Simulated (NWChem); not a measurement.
**C3H4 (allene) at 6 levels**

Aim: a comparison of 6 runs (HF/STO-3G, HF/3-21G, HF/def2-TZVP, SVWN5/def2-SVPD, B3LYP/cc-pVTZ, MP2/def2-SVP) of C3H4 (allene). 

The calculation is run with NWChem 7.3.0.

1 further run of the same task is left out (set aside as unsound or not needed). Runs told in other sessions of the task aren't counted.

**Experimental background.**

**Q: What is the geometry of the gas-phase molecule?**
A: Electron diffraction combined with infrared data gives equilibrium lengths of 1.3082 ± 0.001 Å for C=C and 1.076 ± 0.003 Å for C–H, with an equilibrium H–C–H angle of 118.2 ± 0.5° [2]. The thermally averaged r_g lengths at room temperature are 1.3129 ± 0.0009 Å and 1.102 ± 0.002 Å [2]. An optimised structure belongs beside the equilibrium set, since vibrational averaging lengthens C–H by 0.026 Å. The zero-point average angle, 118.3 ± 0.3° [2], agrees with the equilibrium one.

**Q: How much energy removes one electron?**
A: A reference work gives an adiabatic ionisation energy of 9.65 eV [4], slightly below the usual value of roughly 9.7 eV.

**Q: What is known of double ionisation?**
A: Electron-pair coincidence spectra of an effusive gas beam, taken with 40.8 and 100 eV photons, place the vertical energy of the first band at about 28.5 eV [3]. With the help of calculations, a substructure at 27.7 eV is assigned to the lowest triplet state of the dication, one at 28.6 eV to the lowest singlet and one at 29.5 eV to the second singlet [3]. Earlier charge-exchange experiments, quoted in the same paper, gave 28.2 ± 0.3 eV for the expected triplet ground state [3]. That agrees with the band as a whole but lies 0.5 eV above the substructure assigned to the triplet.

**Q: Where does triple ionisation begin?**
A: With 100 eV photons, the valence signal rises without structure from a possible onset near 50 eV, uncertain by almost 2 eV [3]. This is a threshold estimate, not a vertical energy.

**Q: Which thermochemical values are available?**
A: Reference works give a formation enthalpy of 191.3 kJ/mol for the ideal gas at 298 K [1] and a gas-phase proton affinity of 186.3 kcal/mol [5]. The latter belongs to an older scale, and later evaluations are about 1 kcal/mol lower.

Sources

[1] a printed reference work, on hydrocarbon photochemistry in outer planet atmospheres
[2] a printed reference work, on gas-phase structures of small organic molecules
[3] "Single photon double and triple ionisation of allene" (2021, arXiv:2108.12671)
[4] a printed reference work, on ionization energies and electron affinities of organic molecules
[5] a printed reference work, on ion-molecule reactions and isomeric ion reactivity

The runs below aren't set against these values.

**1. The structure to begin with**

The species is C3H4 (7 atoms), meant as a singlet with charge 0. As SMILES, `C=C=C`. The shape is that of a PBE0-D4/def2-TZVP optimisation.

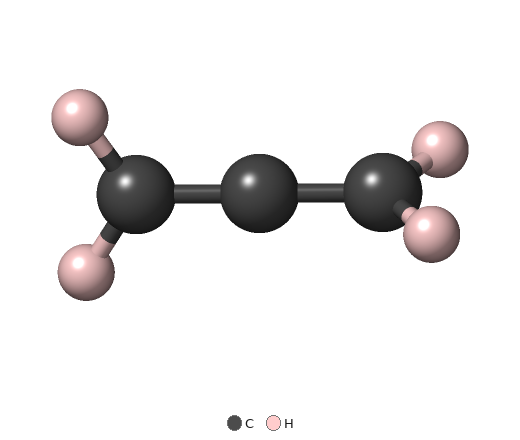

Viewed from a chosen angle; carbon dark grey, hydrogen pink.

**2. Energy and gradient at HF/STO-3G (run 1)**

run.py reads:

```python
from ase import Atoms
from ase.calculators.nwchem import NWChem

system = Atoms('CCCHHHH', positions=[
    [-1.043070, 0.330920, -0.700490],
    [-0.000000, -0.000000, 0.000000],
    [1.043060, -0.330920, 0.700500],
    [-1.944480, -0.272700, -0.684250],
    [-1.042610, 1.220370, -1.321810],
    [1.814830, -0.972860, 0.288850],
    [1.172270, 0.025170, 1.717200],
])

calc = NWChem(
    label='mol',
    theory='scf',
    memory='2200 mb',
    basis='STO-3G',
    basispar='spherical bse',
    scf={'nopen': '0', 'rhf': None, 'thresh': '1e-08', 'maxiter': '80'},
)
system.calc = calc

forces = system.get_forces()
print(f"energy = {system.get_potential_energy():.6f} eV")
print("forces (eV/A):")
for s, f in zip(system.symbols, forces):
    print(f"{s:2s} {f[0]:10.5f} {f[1]:10.5f} {f[2]:10.5f}")
print("dipole (e A):", system.get_dipole_moment().round(4))
```

Launch:

```
$ export ASE_NWCHEM_COMMAND="nwchem PREFIX.nwi > PREFIX.nwo"
$ python run.py
```

Standard output:

```text
energy = -3113.558313 eV
forces (eV/A):
C     0.83875   -0.26606    0.56307
C    -0.00031    0.00010    0.00015
C    -0.83818    0.26585   -0.56312
H     0.04731    0.14537   -0.08027
H    -0.11534   -0.12377    0.03466
H    -0.02407    0.07929    0.15175
H     0.09179   -0.10079   -0.10624
dipole (e A): [ 0. -0. -0.]
```

The calculator wrote mol.nwi:

```
title "mol"

permanent_dir mol

scratch_dir mol

start mol

geometry units angstrom nocenter noautosym noautoz
  C  -1.0430699999999999e+00 3.3091999999999999e-01 -7.0048999999999995e-01
  C  -0.0000000000000000e+00 -0.0000000000000000e+00 0.0000000000000000e+00
  C  1.0430600000000001e+00 -3.3091999999999999e-01 7.0050000000000001e-01
  H  -1.9444800000000000e+00 -2.7270000000000000e-01 -6.8425000000000002e-01
  H  -1.0426100000000000e+00 1.2203700000000000e+00 -1.3218099999999999e+00
  H  1.8148299999999999e+00 -9.7285999999999995e-01 2.8885000000000000e-01
  H  1.1722699999999999e+00 2.5170000000000001e-02 1.7172000000000001e+00
end

memory 2200 mb

basis spherical bse noprint
   * library STO-3G
end

scf
  nopen 0
  rhf
  thresh 1e-08
  maxiter 80
end

task scf gradient
```

mol.nwo:

```text
Northwest Computational Chemistry Package (NWChem) 7.3.0
             --------------------------------------------------------

           Job information
           ---------------

    nwchem branch   = 7.3.0
    use scalapack   = T
    input           = mol.nwi
    prefix          = mol.
    data base       = mol/mol.db
    status          = startup
    nproc           =        1

           Memory information
           ------------------

    heap     =     72089594 doubles =      550.0 Mbytes
    stack    =     72089599 doubles =      550.0 Mbytes
    global   =    144179200 doubles =     1100.0 Mbytes (distinct from heap & stack)
    total    =    288358393 doubles =     2200.0 Mbytes
    verify   = yes
    hardfail = no

           Directory information
           ---------------------

  0 permanent = mol
  0 scratch   = mol

                                NWChem Input Module
                                -------------------

                                        mol
                                        ---

[... 120 lines left out ...]
 Convergence threshold     :          1.000E-08
[... 12 lines left out ...]
       Final RHF  results
[... 3 lines left out ...]
      One-electron energy =   -271.753873260603
[... 1 line left out ...]
 Nuclear repulsion energy =     59.431138750451
[... 27 lines left out ...]
                       ROHF Final Molecular Orbital Analysis
[... 183 lines left out ...]
                              NWChem Gradients Module
                              -----------------------

                                        mol

  wavefunction    =   RHF

                         RHF ENERGY GRADIENTS

    atom               coordinates                        gradient
                 x          y          z           x          y          z
   1 C      -1.971116   0.625348  -1.323734   -0.016311   0.005174  -0.010950
   2 C       0.000000   0.000000   0.000000    0.000006  -0.000002  -0.000003
   3 C       1.971098  -0.625348   1.323753    0.016300  -0.005170   0.010951
   4 H      -3.674534  -0.515328  -1.293045   -0.000920  -0.002827   0.001561
   5 H      -1.970247   2.306165  -2.497859    0.002243   0.002407  -0.000674
   6 H       3.429531  -1.838439   0.545847    0.000468  -0.001542  -0.002951
   7 H       2.215269   0.047564   3.245037   -0.001785   0.001960   0.002066

                 ----------------------------------------
                 |  Time  |  1-e(secs)   |  2-e(secs)   |
                 ----------------------------------------
                 |  CPU   |       0.00   |       0.02   |
                 ----------------------------------------
                 |  WALL  |       0.00   |       0.02   |
                 ----------------------------------------

 Task  times  cpu:        0.3s     wall:        0.3s
 Total times  cpu:        0.3s     wall:        0.3s
```

Run time: 1.2 s. Hardware: 1 thread of Intel Xeon 6975P-C (Granite Rapids), shared host; peak memory 0.099 GiB.

**3. Energy and forces at HF/3-21G (run 2)**

calc.nw reads:

```
start calc
title "C3H4 gradient"
memory 2200 mb

geometry units angstrom noautosym nocenter noautoz
  C    -1.043070    0.330920   -0.700490
  C     0.000000    0.000000    0.000000
  C     1.043060   -0.330920    0.700500
  H    -1.944480   -0.272700   -0.684250
  H    -1.042610    1.220370   -1.321810
  H     1.814830   -0.972860    0.288850
  H     1.172270    0.025170    1.717200
end

basis "ao basis" spherical bse
  C library 3-21G
  H library 3-21G
end

scf
  nopen 0
  rhf
  thresh 1e-08
  maxiter 80
  noprint "final vectors analysis"
end

task scf gradient
```

Launch:

```
$ nwchem calc.nw > calc.out
```

Standard output:

```text
[...]
  functions       =    35
[...]
  wavefunction    = RHF
[...]
         Total SCF energy =   -115.219418534842
      One-electron energy =   -271.502704428253
      Two-electron energy =     96.852147142960
 Nuclear repulsion energy =     59.431138750451
        Time for solution =      0.3s
[...]
                         RHF ENERGY GRADIENTS
    atom               coordinates                        gradient
                 x          y          z           x          y          z
   1 C      -1.971116   0.625348  -1.323734   -0.002306   0.000731  -0.001545
   2 C       0.000000   0.000000   0.000000    0.000005  -0.000002  -0.000003
   3 C       1.971098  -0.625348   1.323753    0.002296  -0.000727   0.001546
   4 H      -3.674534  -0.515328  -1.293045   -0.006646  -0.004783   0.000352
   5 H      -1.970247   2.306165  -2.497859    0.000342   0.006783  -0.004587
   6 H       3.429531  -1.838439   0.545847    0.005643  -0.004867  -0.003418
   7 H       2.215269   0.047564   3.245037    0.000666   0.002866   0.007655
[...]
```

It took 0.88 s on 1 thread of Intel Xeon 6975P-C (Granite Rapids), shared host; peak memory 0.096 GiB.

Runs 3 to 5 aren't shown in full; the table further down has their settings and results.

**4. Energy and gradient at MP2/def2-SVP (run 6)**

c3h4.nw reads:

```
start c3h4
title "C3H4 mp2"
memory total 2200 mb

geometry noautosym nocenter noautoz
  C    -1.043070    0.330920   -0.700490
  C     0.000000    0.000000    0.000000
  C     1.043060   -0.330920    0.700500
  H    -1.944480   -0.272700   -0.684250
  H    -1.042610    1.220370   -1.321810
  H     1.814830   -0.972860    0.288850
  H     1.172270    0.025170    1.717200
end

basis spherical bse
  * library def2-SVP
end

scf
  thresh 1e-08
  maxiter 80
  print medium
end

mp2
  freeze core 3
  tight
end

task mp2 gradient
```

Launch:

```
$ nwchem c3h4.nw > c3h4.out
```

Standard output:

```text
[...]
  functions       =    62
[...]
  wavefunction    = RHF
[...]
         Total SCF energy =   -115.778305283151
      One-electron energy =   -272.279038410723
      Two-electron energy =     97.069594377120
 Nuclear repulsion energy =     59.431138750451
        Time for solution =      1.5s
[...]
          Total MP2 energy          -116.168941274475
[...]
                         mp2 ENERGY GRADIENTS
    atom               coordinates                        gradient
                 x          y          z           x          y          z
   1 C      -1.971116   0.625348  -1.323734    0.014287  -0.004533   0.009597
   2 C       0.000000   0.000000   0.000000    0.000004  -0.000002  -0.000001
   3 C       1.971098  -0.625348   1.323753   -0.014295   0.004536  -0.009598
   4 H      -3.674534  -0.515328  -1.293045    0.004902   0.003346  -0.000133
   5 H      -1.970247   2.306165  -2.497859   -0.000066  -0.004881   0.003380
   6 H       3.429531  -1.838439   0.545847   -0.004187   0.003515   0.002309
   7 H       2.215269   0.047564   3.245037   -0.000646  -0.001982  -0.005554
[...]
```

Run time: 4.8 s. Hardware: 1 thread of Intel Xeon 6975P-C (Granite Rapids), shared host; peak memory 0.14 GiB.

**5. The series**

```csv
run,level,iteration cap,module,energy (Eh),dipole moment (D),HOMO energy (eV),LUMO energy (eV),wall time
1,HF/STO-3G,80,scf,-114.421158,0.00,-8.71,8.61,1.2 s
2,HF/3-21G,80,scf,-115.219419,0.00,–,–,0.88 s
3,HF/def2-TZVP,80,scf,-115.908215,–,–,–,18 s
4,SVWN5/def2-SVPD,100,dft,-115.472405,0.00,-6.72,-0.90,6.6 s
5,B3LYP/cc-pVTZ,100,dft,-116.706599,0.00,-7.47,0.14,31 s
6,MP2/def2-SVP,80,mp2,-116.168941,0.00,-10.31,4.52,4.8 s
```

**6. What came out**

| quantity | value |
| --- | --- |
| run 6: total energy | -116.16894 Eh |
| run 6: dipole moment (of the density that the program reports) | 0.00 D |
| run 6: HOMO energy (Hartree–Fock orbitals) | -10.31 eV |
| run 6: LUMO energy (Hartree–Fock orbitals) | 4.52 eV |
| run 6: HOMO–LUMO gap (Hartree–Fock orbitals) | 14.84 eV |
| run 6: correlation energy (3 core orbitals frozen) | -390.6 mEh |
| run 6: largest force on an atom | 0.916 eV/Å |

In words: Over runs 1, 4, 5 the HOMO–LUMO gap runs from 5.82 eV (SVWN5/def2-SVPD) to 17.32 eV (HF/STO-3G). The two ends differ in method and basis. Totals of different functionals can't be ranked against each other. In run 1 the basis is minimal, so the values are rough. All runs together took 63 s, the longest 31 s.
